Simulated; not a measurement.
# Y (101): surface energy and levels

Aim: for Y, compute energy, relaxation and work function or band edges of the (101) face.

Method: DFT PBE, scalar-relativistic, plane waves, PAW.

**What is known from experiment.**

The stable form of yttrium under ordinary conditions is the hcp α phase. Its hexagonal cell is given in a reference work as a = 3.65 Å and c = 5.73 Å [3]. A measurement on yttrium foil by EXAFS at the Y K-edge gives a first-shell Y–Y distance of 3.61 ± 0.01 Å, fitted as one shell of 12 neighbours [7]. In the hcp cell these are six neighbours at the distance a and six slightly closer ones, so the fitted distance is an average over the two sets and agrees with the cell.

The energy needed to separate the crystal into atoms comes from reference works. One gives 100.49 kcal/mol at 0 K and 100.7 kcal/mol at 298.15 K [2]; the difference of about 0.2 kcal/mol reflects the larger heat content of the gas. The formation enthalpy of the atomic gas is also given as 421.3 kJ/mol [1], which matches the room-temperature value. Cohesive energies are listed as 4.37 eV/atom at 0 K, relative to neutral ground-state atoms [5], and as 100.8 kcal/mol [6]; these are the same value in different units. A static calculation leaves out the zero-point motion of the crystal, and its cohesive energy should therefore be compared with the 0 K value raised by roughly 0.02 eV/atom.

The standard entropy at 298 K is 44.4 J/(mol K) [4]. The transition from the α phase to the bcc β phase, which takes place on heating shortly below the melting point, has a compiled enthalpy of 4.99 kJ/mol [4], also given as 5.0 kJ/mol [11].

The compiled densities are 4.47 g/cm³ [10], 4.457 g/cm³ [8] and 4.478 g/cm³ [9]. The first is the usual value and agrees with the cell above; the other two are slightly off, one low and one high.

Sources

[1] a printed reference work, on standard thermodynamic data of minerals and elements
[2] a printed reference work, on thermochemical properties of yttrium and zinc compounds
[3] a printed reference work, on periodic table of element crystal structure data
[4] a printed reference work, on thermodynamic properties of rare-earth metals
[5] a printed reference work, on covalent crystals and cohesive energies of elements
[6] a printed reference work, on crystal bonding, cohesive energies and elasticity of elements
[7] "Local Environment of Sc and Y Dopant Ions in Aluminum Nitride Thin Films" (2024, doi:10.1021/acsaelm.3c01390)
[8] a printed reference work, on nodularising agents and rare earths for cast iron
[9] a printed reference work, on physical and magnetic constants of rare-earth metals
[10] a printed reference work, on physical constants of elements and simple compounds
[11] a printed reference work, on enthalpies of polymorphic transitions in elements and compounds

The runs below aren't set against these values.

### 1 Starting point

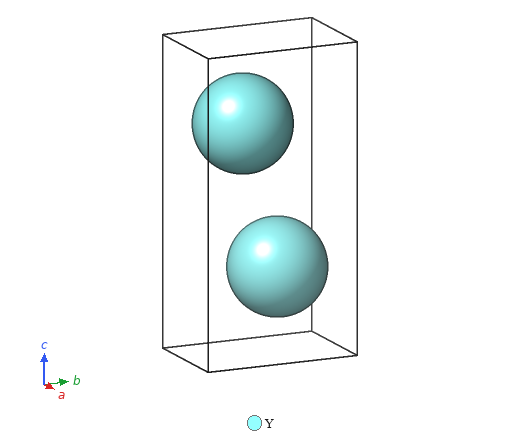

Start, viewed slightly off an axis; yttrium light teal.

Structure file:

```
Y
1.0
     3.65710    0.00000    0.00000
    -1.82855    3.16715    0.00000
     0.00000    0.00000    5.67407
Y
2
Direct
  0.33333 0.66667 0.25000
  0.66667 0.33333 0.75000
```

This cell was relaxed beforehand with the same method: volume 32.86 Å³/atom, gap on the mesh none (metal).

### 2 Bulk reference on the slab's mesh

File input.yaml:

```yaml
crystal:
  lattice:
    - [3.6571046507, 0.0, 0.0]
    - [-1.8285523254, 6.4981409309, 0.0]
    - [1.8285523254, 1.543643163, 2.7654975331]
  atoms:
    - { symbol: "Y", position: [0.0833333333, 0.75, 0.5833333333] }
    - { symbol: "Y", position: [0.9166666667, 0.25, 0.4166666667] }
basis:
  ecutwfc: 420
kpoints:
  mp_grid: { grid: [10, 6, 12] }
hamiltonian:
  xc: pbe
scf:
  occupations: { method: gaussian, width: 0.1 }
output:
  forces: true
  stress: true
  eigenvalues: true
```

Run with:

```bash
$ dft run input.yaml --threads 1 --pin off --max-ram 2560MiB --backend cpu --events-out ev --progress --plain --runs-dir out
```

Standard output:

```text
[... 29 lines left out ...]
SCF 1 converged in 6 iterations: F = -7697.346824 eV  dr2 = 9.98e-9
SCF converged after 6 iterations
Free energy (F): -7697.346824 eV
Harris-Foulkes:  -7697.346824 eV  (|F-HF|=6.44e-9)
Internal energy: -7697.328284 eV  (E = F + TS)
E sigma→0 (E₀):  -7697.337554 eV
Entropy (-TS):   -0.018540 eV (-9.270 meV/atom)
Fermi energy:    9.323809 eV
--- Per-component energies (eV) ---
  E_band       = -243.924220
  E_kinetic    = 608.816026
  E_local      = -1229.289880  (includes V_loc(G=0)·N_el)
  E_nonlocal   = 100.237662
  E_hartree    = 389.878861
  E_xc         = -345.735778
  E_vxc        = -396.886502  (∫ρ·V_xc dr)
  E_paw        = -5650.717436  (= ΣΔE_a)
  E_vpaw       = -106.555950  (= ΣTr[D̂ρ^β])
  E_aug_tail   = 0.000007  (compensation charges beyond the density's cutoff)
  E_ewald      = -1570.517745
  E_smearing   = -0.018540  (= −TS)
  E_closure    = 0.000000  (closes the sum)
  Σ components = -7697.346824   (vs F -7697.346824, Δ=0.00e0)
--- Forces (eV/Å), atoms counted from 1 ---
  atom   1  Y     -0.00396262    -0.00030333    -0.00289008
  atom   2  Y      0.00396262     0.00030333     0.00289008
  max |Σ_I F_I| component: 0.00e0 eV/Å
--- Stress (GPa, compression-positive) ---
        0.012999       0.006674      -0.007346
        0.006674       0.023171      -0.018375
       -0.007346      -0.018375       0.008389
  P = ⅓ Tr σ = 0.0149 GPa (0.149 kbar)
--- Band table (eV; the first three rows and the last of 364) ---
  k-point 0: bands = ["-33.3285", "-33.2516", "-13.6236", "-13.1491", "-13.1486", "-13.0546", "-13.0541", "-13.0137", "4.6821", "7.5002", "10.2798", "11.0604", "11.0606", "11.4555", "11.6863"]
  k-point 1: bands = ["-33.3239", "-33.2519", "-13.6020", "-13.1710", "-13.1555", "-13.0845", "-13.0589", "-13.0275", "4.8728", "7.6058", "10.0687", "10.7075", "11.1521", "11.5070", "11.5467"]
  k-point 2: bands = ["-33.3111", "-33.2524", "-13.5478", "-13.2271", "-13.1746", "-13.1719", "-13.0735", "-13.0538", "5.4122", "7.8719", "9.5600", "10.2043", "11.1439", "11.2783", "11.3101"]
  k-point 363: bands = ["-33.2566", "-33.2566", "-13.5625", "-13.5624", "-13.1859", "-13.1859", "-13.1629", "-13.1628", "7.6933", "7.6934", "9.4136", "9.4140", "10.7070", "10.7073", "12.0632"]
```

Wall time 21 s (1 thread of AMD EPYC 7R43 (Zen 3), shared host); peak memory 0.62 GiB.

The bulk reference has the slab's in-plane cell, mesh and smearing. Its energy with the smearing taken to zero: -3848.6688 eV/atom.

### 3 The (101) slab

Planes are indexed in the bulk's conventional cell (P6_3/mmc (No. 194)), a = 3.657 Å, b = 3.657 Å, c = 5.674 Å, α = 90.00°, β = 90.00°, γ = 120.00°.

Cut from the relaxed bulk: a (101) slab, 3.2 Å thick as cut, with 15 Å of vacuum; its outer planes are Y (top) and Y (bottom).

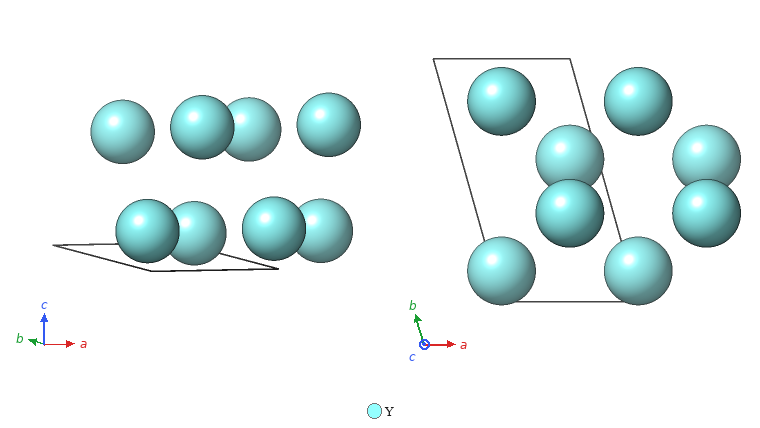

The slab as cut, seen from the side (left, normal up) and from above (right); yttrium light teal. 2×1 surface cells are drawn, with atoms on the cell's edges repeated; the outline under the slab is one cell, and the vacuum is left out.

### 4 Single point on the unrelaxed (101) slab

The cell repeats along c, and a dipole correction in the vacuum removes the field between the copies.

File input.yaml:

```yaml
crystal:
  lattice:
    - [3.6571046507, 0.0, 0.0]
    - [-1.8285523254, 6.4981409309, 0.0]
    - [0.0, 0.0, 18.2264137886]
  atoms:
    - { symbol: "Y", position: [0.7932656499, 0.5865312999, 0.4114907127] }
    - { symbol: "Y", position: [0.0630616087, 0.1261232175, 0.4367790805] }
    - { symbol: "Y", position: [0.4120414028, 0.8240828057, 0.5632209195] }
    - { symbol: "Y", position: [0.6818373616, 0.3636747233, 0.5885092873] }
basis:
  ecutwfc: 420
kpoints:
  mp_grid: { grid: [10, 6, 1] }
hamiltonian:
  xc: pbe
scf:
  occupations: { method: gaussian, width: 0.1 }
output:
  forces: true
  stress: true
  eigenvalues: true
  write_density: true
  write_potential: true
  elf: true
  volumetric_format: npy
efield:
  axis: 3
  dipole_correction: true
```

Run with:

```bash
$ dft run input.yaml --threads 1 --pin off --max-ram 2560MiB --backend cpu --events-out ev --progress --plain --runs-dir out
```

Standard output:

```text
Warning: crystal.symmetry: narrowed to the stabiliser of the k-point mesh — unitary ops 2 → 1; excluded 1 operation that carries a point of the 10×6×1 mesh (shift [0, 0, 0]) off the mesh (the run samples exactly the mesh kpoints.mp_grid names, as under crystal.symmetry.detect: false, and its converged state has the mesh's symmetry, not the crystal's; ε∞, the Born charges and the force constants of a linear response (`dielectric:` by the response, `phonons.method: dfpt`) are averaged over those of the crystal's operations that the state keeps within a tolerance, where `mesh_tensors`, `unaveraged_element` or `gamma_mean_max_change_ev_ang2` stands beside them; a row that `dielectric.field_direction` solves alone is averaged likewise, with nothing beside; a Γ-centred mesh of equal divisions is mapped onto itself by every operation and keeps the whole group, as does a half-shifted one under kpoints.further_shifts: images)
Warning: RAYON_NUM_THREADS=1 ignored (pool sized by the plan → 1); use --threads N
Engine: dft, x86_64-unknown-linux-gnu
Pseudopotentials: kind: paw
Pseudopotential: Y, paw, valence charge 11, recommended cutoff 420 eV (normal), Y.paw
Functional definition: PBE
  parameter kappa = 0.804
  parameter beta = 0.06672455060314922
  exchange = pbe_x(kappa = kappa, mu = beta*pi^2/3)
  correlation = pbe_c(beta = beta)
Crystal: 4 atoms, lattice volume = 433.139 Å³
Basis set: ecut = 420 eV, 8475 PW (Γ), exchange–correlation on 50×96×250 points (8 copies of the dense FFT grid, shifted against one another)
Bands: 27, of which v1, the nominal top of the filled ones, is band 22 counted from 1 (21 counted from 0)
Symmetry: 1 space group operations
k-points: 32 of 60 (time reversal used)
Non-local potential: Y, projectors of the file, l = 0: 3, l = 1: 2, l = 2: 2, l = 3: 1
PAW form: soft (Blöchl's): semilocal exchange-correlation on the pseudo side does not see the compensation charge
PAW one-centre angular grid: Y, 590 points (default); XC on 64 Gauss nodes
Initial density: superposition of atomic densities (neutral atoms: chi_scale 0, normalization atom), corrected by the library's trained network
Initial wavefunctions: pseudopotential atomic-orbital guess
Functional: x = pbe(κ = 0.804, μ = 0.2195149727645171), c = pbe(β = 0.06672455060314922)
SCF iter   1: F=—  HF=-15391.740932 eV  |F-HF|=—  |Δ(HF+E_count)|=         —  Δρ=2.75e-3  dr2=1.03e-1  ethr=1.77e-3  p=0.000 e·Å  D=2.38e-14 V/Å  ΔV_dip=-0.00 eV  dr2_dipole=8.91e-8  V_vac-E_F(+/−)=2.90/2.90 eV  ⟨swp⟩=8.7  Hψ=4276  notcnv=0
efield: sawtooth ramp at fractional position 0.9500 (placed from the atoms, in the widest stretch of the axis that holds none; the zero of the levels goes with the place), width 0.1000; the density the first Hamiltonian is built on has a dipole p = 0.000 e·Å; the dipole correction subtracts the counter field D = 2.38e-14 V/Å, which shifts the + side's vacuum level by -0.00 eV against the − side's; the planar-averaged density in the ramp window peaks in size at 1.2e-4 e/Å³
preconditioner: auto → LDOS  [metal: Δε(μ)=0.005 eV  Ē_g=1.667 eV  σ=0.100 eV  W_gap=0.03  n_scr=40 (ndim 8)  ℏωp=6.2 eV  f_vac=0.560  D(μ)=11.29/eV (n_scr^D=72)  β→1.0]
SCF iter   2: F=—  HF=-15391.740530 eV  |F-HF|=—  |Δ(HF+E_count)|=   4.02e-4  Δρ=1.17e-3  dr2=2.52e-2  ethr=2.34e-4  p=0.000 e·Å  D=1.22e-5 V/Å  ΔV_dip=-0.00 eV  dr2_dipole=5.59e-7  V_vac-E_F(+/−)=3.09/3.09 eV  ⟨swp⟩=2.7  Hψ=1700  notcnv=0
SCF iter   3: F=—  HF=-15391.739046 eV  |F-HF|=—  |Δ(HF+E_count)|=   1.48e-3  Δρ=4.86e-4  dr2=4.36e-3  ethr=5.72e-5  p=-0.000 e·Å  D=-4.60e-6 V/Å  ΔV_dip=0.00 eV  dr2_dipole=1.55e-9  V_vac-E_F(+/−)=3.10/3.10 eV  ⟨swp⟩=2.1  Hψ=1398  notcnv=0
SCF iter   4: F=—  HF=-15391.739156 eV  |F-HF|=—  |Δ(HF+E_count)|=   1.10e-4  Δρ=2.05e-4  dr2=2.93e-4  ethr=9.91e-6  p=-0.000 e·Å  D=-2.03e-6 V/Å  ΔV_dip=0.00 eV  dr2_dipole=1.57e-11  V_vac-E_F(+/−)=3.12/3.12 eV  ⟨swp⟩=2.9  Hψ=1481  notcnv=0
SCF iter   5: F=—  HF=-15391.739222 eV  |F-HF|=—  |Δ(HF+E_count)|=   6.55e-5  Δρ=4.94e-5  dr2=2.87e-5  ethr=6.66e-7  p=-0.000 e·Å  D=-2.43e-6 V/Å  ΔV_dip=0.00 eV  dr2_dipole=7.09e-12  V_vac-E_F(+/−)=3.13/3.13 eV  ⟨swp⟩=2.9  Hψ=1681  notcnv=0
SCF iter   6: F=—  HF=-15391.739124 eV  |F-HF|=—  |Δ(HF+E_count)|=   9.80e-5  Δρ=1.94e-5  dr2=4.33e-6  ethr=6.52e-8  p=-0.000 e·Å  D=-1.04e-6 V/Å  ΔV_dip=0.00 eV  dr2_dipole=5.49e-10  V_vac-E_F(+/−)=3.14/3.14 eV  ⟨swp⟩=2.0  Hψ=1436  notcnv=0
SCF iter   7: F=—  HF=-15391.739125 eV  |F-HF|=—  |Δ(HF+E_count)|=   1.24e-6  Δρ=7.12e-6  dr2=7.40e-7  ethr=9.84e-9  p=-0.000 e·Å  D=-8.45e-7 V/Å  ΔV_dip=0.00 eV  dr2_dipole=2.92e-12  V_vac-E_F(+/−)=3.14/3.14 eV  ⟨swp⟩=2.0  Hψ=1457  notcnv=0
SCF iter   8: F=-15391.739125 eV  HF=-15391.739125 eV  |F-HF|=3.24e-8  |Δ(HF+E_count)|=   1.72e-7  Δρ=2.09e-6  dr2=7.61e-8  ethr=2.27e-10  p=-0.000 e·Å  D=-3.96e-7 V/Å  ΔV_dip=0.00 eV  dr2_dipole=7.98e-12  V_vac-E_F(+/−)=3.14/3.14 eV  ⟨swp⟩=11.2  Hψ=7184  notcnv=0
SCF 1 converged in 8 iterations: F = -15391.739125 eV  dr2 = 7.61e-8
WARN: The output density's exchange-correlation potential varies sharply where the density is thin. Do not read a vacuum level from v_tot or v_xc, or from such a field of the output density. On a cell that repeats whose density bears no net charge and no dipole along the vacuum's axis use v_es (v_loc + v_h of the components); under efield.dipole_correction with no amplitude use v_es + v_field, which holds any external_charges[].barrier, or the levels of the report's work_function block, which leave it out; under a non-zero efield.amplitude the vacuum is tilted and has no level; on a cell that repeats and bears such a dipole with no correction it is tilted too, and efield.dipole_correction with no amplitude gives each side of its ramp a level where efield: is served; in a cell that repeats whose density bears a net charge (total_charge, or a fill off its count) it is curved and has none; of a slab under crystal.periodic whose density bears no net charge use v_es, which has a level on each side, short of where the two are joined; of another it falls or rises all the way out and has none; of a slab beside external_charges read slab_vacuum_level instead, which it has where they leave it neutral. The grid or the basis barely resolves most such structure, and the values can differ between equally converged runs; as a rule a tighter scf.convergence.dr2_threshold does not remove it. Where the density itself ripples (under the LDA too) a higher basis.ecutwfc lessens it. The files hold the spikes' plane waves up to the density's cutoff. Files: v_tot_of_output_density and the like, and their columns of v_z.tsv (output.write_potential); v_xc_of_output_density and the like, and their columns of v_comp_z.tsv (output.write_potential_components). Measured: with its Gaussian average of σ = 0.25 Å subtracted twice, the exchange-correlation potential is over 0.1 eV at 2914 of the grid points where the equally averaged density (valence and model cores) is under 1e-3 e/Å³, and 0.591 eV at the most among them, at an averaged density of 4.3e-7 e/Å³. The input density's (outcome.potential() and, of a run that writes arrays, v_tot and v_xc) is over 0.1 eV, so measured, at 290 points of its own thin density, 0.436 eV at the most. See output.write_potential in the manual, Limitations
SCF converged after 8 iterations
Free energy (F): -15391.739125 eV
Harris-Foulkes:  -15391.739125 eV  (|F-HF|=3.24e-8)
Internal energy: -15391.685339 eV  (E = F + TS)
E sigma→0 (E₀):  -15391.712232 eV
Entropy (-TS):   -0.053786 eV (-13.447 meV/atom)
Fermi energy:    0.831066 eV
Dipole field:    D = -0.000003 V/Å  (p = -0.000007 e·Å, saw-weighted, corrected)
Work function:   Φ+ = 3.1398 eV   Φ− = 3.1398 eV
Levels:          The Fermi level and band energies are counted from a zero that moves with the ramp; work functions are not
--- Per-component energies (eV) ---
  E_band       = -875.095623
  E_kinetic    = 1210.896787
  E_local      = -14080.913526  (includes V_loc(G=0)·N_el)
  E_nonlocal   = 200.954556
  E_hartree    = 6397.297802
  E_xc         = -686.973248
  E_vxc        = -787.701963  (∫ρ·V_xc dr)
  E_paw        = -11301.302624  (= ΣΔE_a)
  E_vpaw       = -212.953915  (= ΣTr[D̂ρ^β])
  E_aug_tail   = 0.000013  (compensation charges beyond the density's cutoff)
  E_efield     = 0.000000  (sawtooth field / dipole correction)
  E_vefield    = 0.000000  (∫n·V_field dr)
  E_ewald      = 2868.354902
  E_smearing   = -0.053786  (= −TS)
  E_closure    = -0.000000  (closes the sum)
  Σ components = -15391.739125   (vs F -15391.739125, Δ=0.00e0)
--- Forces (eV/Å), atoms counted from 1 ---
  atom   1  Y     -0.00031385    -0.02164811     0.59562426
  atom   2  Y      0.00140331     0.17121681     0.55597524
  atom   3  Y     -0.00140344    -0.17121472    -0.55597097
  atom   4  Y      0.00031354     0.02164377    -0.59562364
  max |Σ_I F_I| component: 4.89e-6 eV/Å
--- Stress (GPa, compression-positive) ---
       -0.962479       0.001069      -0.000821
        0.001069      -0.634112      -0.120123
       -0.000821      -0.120123      -1.184721
  P = ⅓ Tr σ = -0.9271 GPa (-9.271 kbar)
--- Band table (eV; the first three rows and the last of 32) ---
  k-point 0: bands = ["-42.3745", "-42.3597", "-42.1684", "-42.1468", "-22.5240", "-22.4555", "-22.4481", "-22.3333", "-22.2169", "-22.2118", "-22.1910", "-22.1546", "-22.0390", "-21.9902", "-21.9517", "-21.9231", "-3.0978", "-1.6243", "-0.4924", "-0.3642", "0.7394", "0.8835", "1.1373", "1.2343", "1.4432", "1.4705", "1.8521"]
  k-point 1: bands = ["-42.3739", "-42.3596", "-42.1693", "-42.1467", "-22.5188", "-22.4449", "-22.4226", "-22.3335", "-22.2262", "-22.2138", "-22.1912", "-22.1539", "-22.0549", "-21.9867", "-21.9714", "-21.9241", "-2.9633", "-1.5119", "-0.7895", "-0.2903", "0.6647", "0.8968", "0.9950", "1.2270", "1.3530", "1.4939", "1.9457"]
  k-point 2: bands = ["-42.3726", "-42.3593", "-42.1711", "-42.1466", "-22.5104", "-22.3984", "-22.3857", "-22.3240", "-22.2512", "-22.2177", "-22.1918", "-22.1566", "-22.0939", "-22.0124", "-21.9794", "-21.9267", "-2.5797", "-1.3635", "-1.1960", "-0.3550", "0.5042", "0.6899", "0.8920", "1.2224", "1.3317", "1.5170", "2.0099"]
  k-point 31: bands = ["-42.3549", "-42.3432", "-42.1432", "-42.1432", "-22.4814", "-22.4793", "-22.4477", "-22.3979", "-22.3125", "-22.3047", "-22.2307", "-22.2206", "-22.1556", "-22.0942", "-22.0421", "-22.0295", "-0.5095", "-0.4512", "-0.2311", "0.1314", "0.2815", "0.8538", "0.9658", "1.0435", "1.3360", "1.7124", "2.1993"]
```

Wall time 59 s (1 thread of AMD EPYC 7R43 (Zen 3), shared host); peak memory 0.7 GiB.

This gives work function 3.14 eV.

Axes a, b and c in the maps are those of this run's conventional cell (a, b, c = 12.996, 3.657, 18.226 Å).

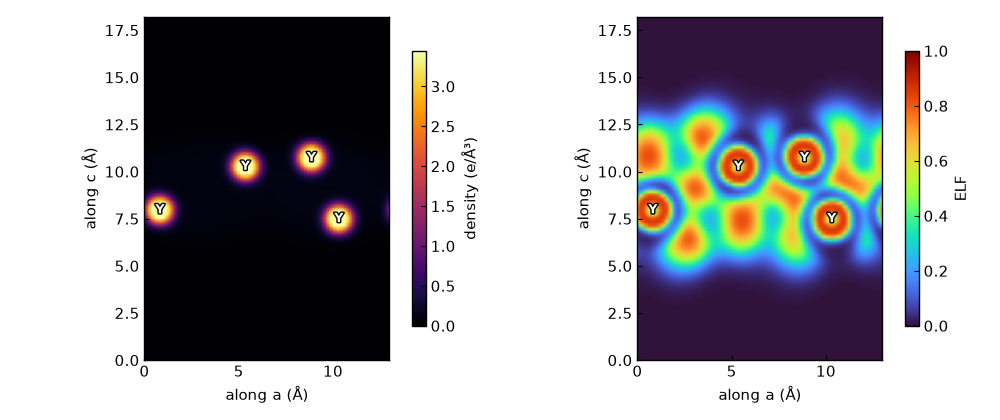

Density (left) and ELF (right) in a lattice plane of the grid's cell (edges 13.00 and 18.23 Å, at 0.000 of the third edge), which holds Y. Only atoms in the plane are labelled. Both are smooth fields of the valence electrons: close to the nuclei they are not physical.

The highest ELF values outside the cores: 0.82 between the atoms, 2.6 Å from Y; 0.79 outside the outer layer, 2.4 Å from Y.

[end of part 1 of 2]
